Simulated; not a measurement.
# AlN: a test of stability by relaxation

The task, for AlN: break the symmetry and see whether a relaxation comes back.

Computed with an electronic-structure code (DFT r2SCAN, scalar-relativistic, plane waves, PAW, unless a step's input says otherwise).

2 further runs of the same task are left out: 2 set aside as unsound or not needed.

**What was measured.**

A printed reference work, monograph reports, for a bulk crystal of AlN: lattice constant a 3.11197 ± 0.00002 Å.

From “Self-assembly of well-separated AlN nanowires directly on sputtered metallic TiN films”, 2019, arxiv:1910.07391, for a bulk crystal of AlN: lattice constant c 4.9808 Å.

How close the calculation comes is told below.

## 1. The structure to begin with

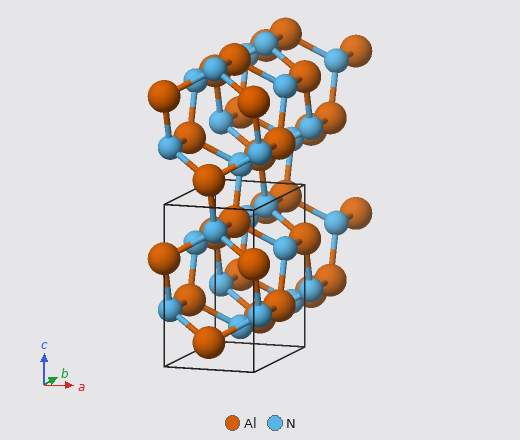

Start, viewed slightly off an axis; aluminium orange, nitrogen blue. 1×2×2 cells are drawn. Atoms on the faces are drawn again on the opposite ones.

Coordinates:

```cif
data_structure
_symmetry_space_group_name_H-M 'P6_3mc'
_symmetry_Int_Tables_number 186
_cell_length_a 3.1067
_cell_length_b 3.1067
_cell_length_c 4.9784
_cell_angle_alpha 90.000
_cell_angle_beta 90.000
_cell_angle_gamma 120.000
_cell_volume 41.61
loop_
_atom_site_label
_atom_site_type_symbol
_atom_site_symmetry_multiplicity
_atom_site_Wyckoff_symbol
_atom_site_fract_x
_atom_site_fract_y
_atom_site_fract_z
_atom_site_occupancy
Al1 Al 2 b 0.66667 0.33333 0.99831 1
N1 N 2 b 0.66667 0.33333 0.61669 1
```

It is built from the cell relaxed beforehand with the same method (10.40 Å³/atom).

## 2. The reference: the undisturbed cell on the scan's mesh

File input.yaml:

```yaml
crystal:
  lattice:
    - [-3.1066653383, 0.0, 0.0]
    - [0.0, 0.0, -4.9784048385]
    - [0.0, -5.380902208, 0.0]
  atoms:
    - { symbol: Al, position: [0.5, 0.9983070976, 0.1666666667] }
    - { symbol: Al, position: [0.0, 0.9983070976, 0.6666666667] }
    - { symbol: Al, position: [0.0, 0.4983070976, 0.3333333333] }
    - { symbol: Al, position: [0.5, 0.4983070976, 0.8333333333] }
    - { symbol: "N", position: [0.5, 0.6166929024, 0.1666666667] }
    - { symbol: "N", position: [0.0, 0.6166929024, 0.6666666667] }
    - { symbol: "N", position: [0.0, 0.1166929024, 0.3333333333] }
    - { symbol: "N", position: [0.5, 0.1166929024, 0.8333333333] }
basis:
  ecutwfc: 500
kpoints:
  mp_grid: { grid: [8, 4, 4] }
hamiltonian:
  xc: r2scan
scf:
  occupations: { method: gaussian, width: 0.05 }
output:
  forces: true
  stress: true
  eigenvalues: true
```

Run with:

```console
dft run input.yaml --threads 1 --pin off --max-ram 2560MiB --backend cpu --events-out ev --progress --plain --runs-dir out
```

Output (excerpt; [...] marks lines left out):

```text
Warning: RAYON_NUM_THREADS=1 ignored (pool sized by the plan → 1); use --threads N
[...]
Pseudopotentials: kind: paw
Pseudopotential: Al, paw, valence charge 3, recommended cutoff 500 eV (meta_gga), Al.paw
Pseudopotential: N, paw, valence charge 5, recommended cutoff 500 eV (meta_gga), N.paw
Functional definition: r2SCAN
[...]
Crystal: 8 atoms, lattice volume = 83.222 Å³
Basis set: ecut = 500 eV, 2159 PW (Γ), exchange–correlation on 96×160×160 points (64 copies of the dense FFT grid, shifted against one another)
Bands: 24, of which v1, the nominal top of the filled ones, is band 16 counted from 1 (15 counted from 0)
Symmetry: 8 space group operations
Space group: P63mc (ITA 186), of the structure as read, at distance tolerance 4.4e-5 Å
[...]
E sigma→0 (E₀):  -3713.940728 eV
Fermi energy:    9.369399 eV
[...]
--- Forces (eV/Å), atoms counted from 1 ---
  atom   1  Al    -0.00000000     0.00003064     0.00012964
  atom   2  Al    -0.00000000     0.00003064     0.00012964
  atom   3  Al     0.00000000    -0.00003064     0.00012964
  atom   4  Al     0.00000000    -0.00003064     0.00012964
  atom   5  N     -0.00000000    -0.00000549     0.00005063
  atom   6  N     -0.00000000    -0.00000549     0.00005063
  atom   7  N      0.00000000     0.00000549     0.00005063
  atom   8  N      0.00000000     0.00000549     0.00005063
[...]
--- Stress (GPa, compression-positive) ---
        0.014494       0.000000       0.000000
        0.000000       0.012806       0.000000
        0.000000       0.000000       0.009576
  P = ⅓ Tr σ = 0.0123 GPa (0.123 kbar)
--- Band table (eV; the first three rows and the last of 45) ---
[... band rows left out ...]
[...]
```

Wall time 16 s (1 thread of Arm Neoverse V2, shared host); peak memory 0.46 GiB.

The cell is repeated 2 times, 8 atoms in all. The reference gives a free energy of -3713.9407 eV, pressure 0.01 GPa, largest force 0.000 eV/Å and gap on the mesh 4.88 eV.

## 3. A run with other settings

input.yaml, as its differences from that of step 2:

```diff
@@ -17,3 +17,3 @@
 kpoints:
-  mp_grid: { grid: [8, 4, 4] }
+  mp_grid: { grid: [8, 3, 5] }
 hamiltonian:
@@ -22,5 +22,6 @@
   occupations: { method: gaussian, width: 0.05 }
+  max_iter: 75
 output:
   forces: true
+  eigenvalues: true
   stress: true
-  eigenvalues: true
```

Run with:

```console
dft run input.yaml --threads 1 --pin off --max-ram 2560MiB --backend cpu --events-out ev --progress --plain --runs-dir out
```

Output (excerpt; [...] marks lines left out):

```text
Warning: RAYON_NUM_THREADS=1 ignored (pool sized by the plan → 1); use --threads N
[...]
[... 4 set-up lines as earlier in the session ...]
[...]
Crystal: 8 atoms, lattice volume = 83.222 Å³
[...]
  atom   5  N     -0.00000000    -0.00004542    -0.00114879
  atom   6  N     -0.00000000    -0.00004542    -0.00114879
  atom   7  N      0.00000000     0.00004542    -0.00114879
  atom   8  N      0.00000000     0.00004542    -0.00114879
[...]
--- Stress (GPa, compression-positive) ---
        0.007672       0.000000       0.000000
        0.000000       0.006359       0.000000
        0.000000       0.000000       0.023957
  P = ⅓ Tr σ = 0.0127 GPa (0.127 kbar)
--- Band table (eV; the first three rows and the last of 30) ---
[... band rows left out ...]
[...]
```

It took 13 s on 1 thread of Arm Neoverse V2, shared host; peak memory 0.43 GiB.

## 4. Checking the result

The program finished normally. Convergence says nothing about whether the input makes sense.

In the input, kpoints.mp_grid.grid is [8, 3, 5]. The risk: uneven k-mesh. Here it did no harm, as the sound run's energy shows (within 1 meV an atom).

To undo it: set kpoints.mp_grid.grid to [8, 4, 4].

| run | ending | energy change | pressure (GPa) | gap (eV) | force (eV/Å) | cycles | time |
| --- | --- | --- | --- | --- | --- | --- | --- |
| step 2 | converged | 0 | 0.0 | 4.88 | 0.00 | 7 | 16 s |
| altered | converged | +0.3 meV/atom | 0.0 | 4.88 | 0.00 | 7 | 13 s |

Changing the k-point mesh hardly moves the energy: +0.3 meV/atom.

## 5. The disturbance

Atom 6 moved 0.75 Å. Displacements in the unstrained cell, with the mean shift removed:

| atom | ux (Å) | uy (Å) | uz (Å) |
| --- | --- | --- | --- |
| Al1 | -0.073 | 0.025 | -0.053 |
| Al2 | -0.073 | 0.025 | -0.053 |
| Al3 | -0.073 | 0.025 | -0.053 |
| Al4 | -0.073 | 0.025 | -0.053 |
| N5 | -0.073 | 0.025 | -0.053 |
| N6 | 0.513 | -0.172 | 0.371 |
| N7 | -0.073 | 0.025 | -0.053 |
| N8 | -0.073 | 0.025 | -0.053 |

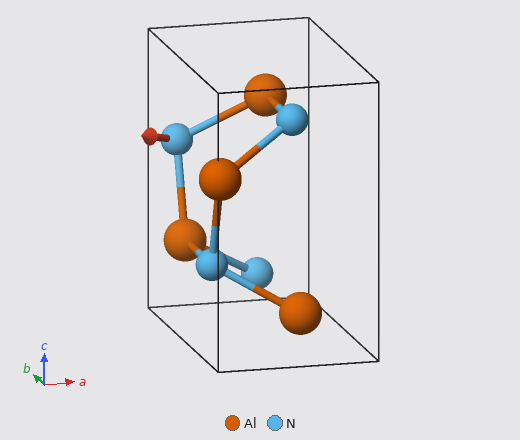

The displacements as arrows, enlarged. Each atom of the cell is drawn once.

## 6. The disturbed cell, one point

File input.yaml:

```yaml
crystal:
  lattice:
    - [-3.1066653383, 0.0, 0.0]
    - [0.0, 0.0, -4.9784048385]
    - [0.0, -5.380902208, 0.0]
  atoms:
    - { symbol: Al, position: [0.5235970253, 1.0089574199, 0.1621004646] }
    - { symbol: Al, position: [0.0235970253, 1.0089574199, 0.6621004646] }
    - { symbol: Al, position: [0.0235970253, 0.5089574199, 0.3287671312] }
    - { symbol: Al, position: [0.5235970253, 0.5089574199, 0.8287671312] }
    - { symbol: "N", position: [0.5235970253, 0.6273432247, 0.1621004646] }
    - { symbol: "N", position: [-0.1651791772, 0.5421406466, 0.6986300812] }
    - { symbol: "N", position: [0.0235970253, 0.1273432247, 0.3287671312] }
    - { symbol: "N", position: [0.5235970253, 0.1273432247, 0.8287671312] }
basis:
  ecutwfc: 500
kpoints:
  mp_grid: { grid: [8, 4, 4] }
hamiltonian:
  xc: r2scan
scf:
  occupations: { method: gaussian, width: 0.05 }
output:
  forces: true
  stress: true
  eigenvalues: true
```

Run with:

```console
dft run input.yaml --threads 1 --pin off --max-ram 2560MiB --backend cpu --events-out ev --progress --plain --runs-dir out
```

Output (excerpt; [...] marks lines left out):

```text
Warning: RAYON_NUM_THREADS=1 ignored (pool sized by the plan → 1); use --threads N
[...]
[... 4 set-up lines as earlier in the session ...]
[...]
Crystal: 8 atoms, lattice volume = 83.222 Å³
[...]
  atom   5  N      0.62059964    -0.88390793    -0.10600419
  atom   6  N    -53.08918580    38.39790526   -12.98510086
  atom   7  N     -0.20944419    -0.03549803     0.80165224
  atom   8  N      1.26089213    -0.52605925     2.63344205
[...]
--- Stress (GPa, compression-positive) ---
       85.265308     -67.873255      15.392474
      -67.872906      44.383557     -12.094606
       15.392538     -12.094655       3.867547
  P = ⅓ Tr σ = 44.5055 GPa (445.055 kbar)
--- Band table (eV; the first three rows and the last of 68) ---
[... band rows left out ...]
[...]
```

Run time: 31 s. Hardware: 1 thread of Arm Neoverse V2, shared host; peak memory 0.48 GiB.

(Part 1 of 4 ends here.)
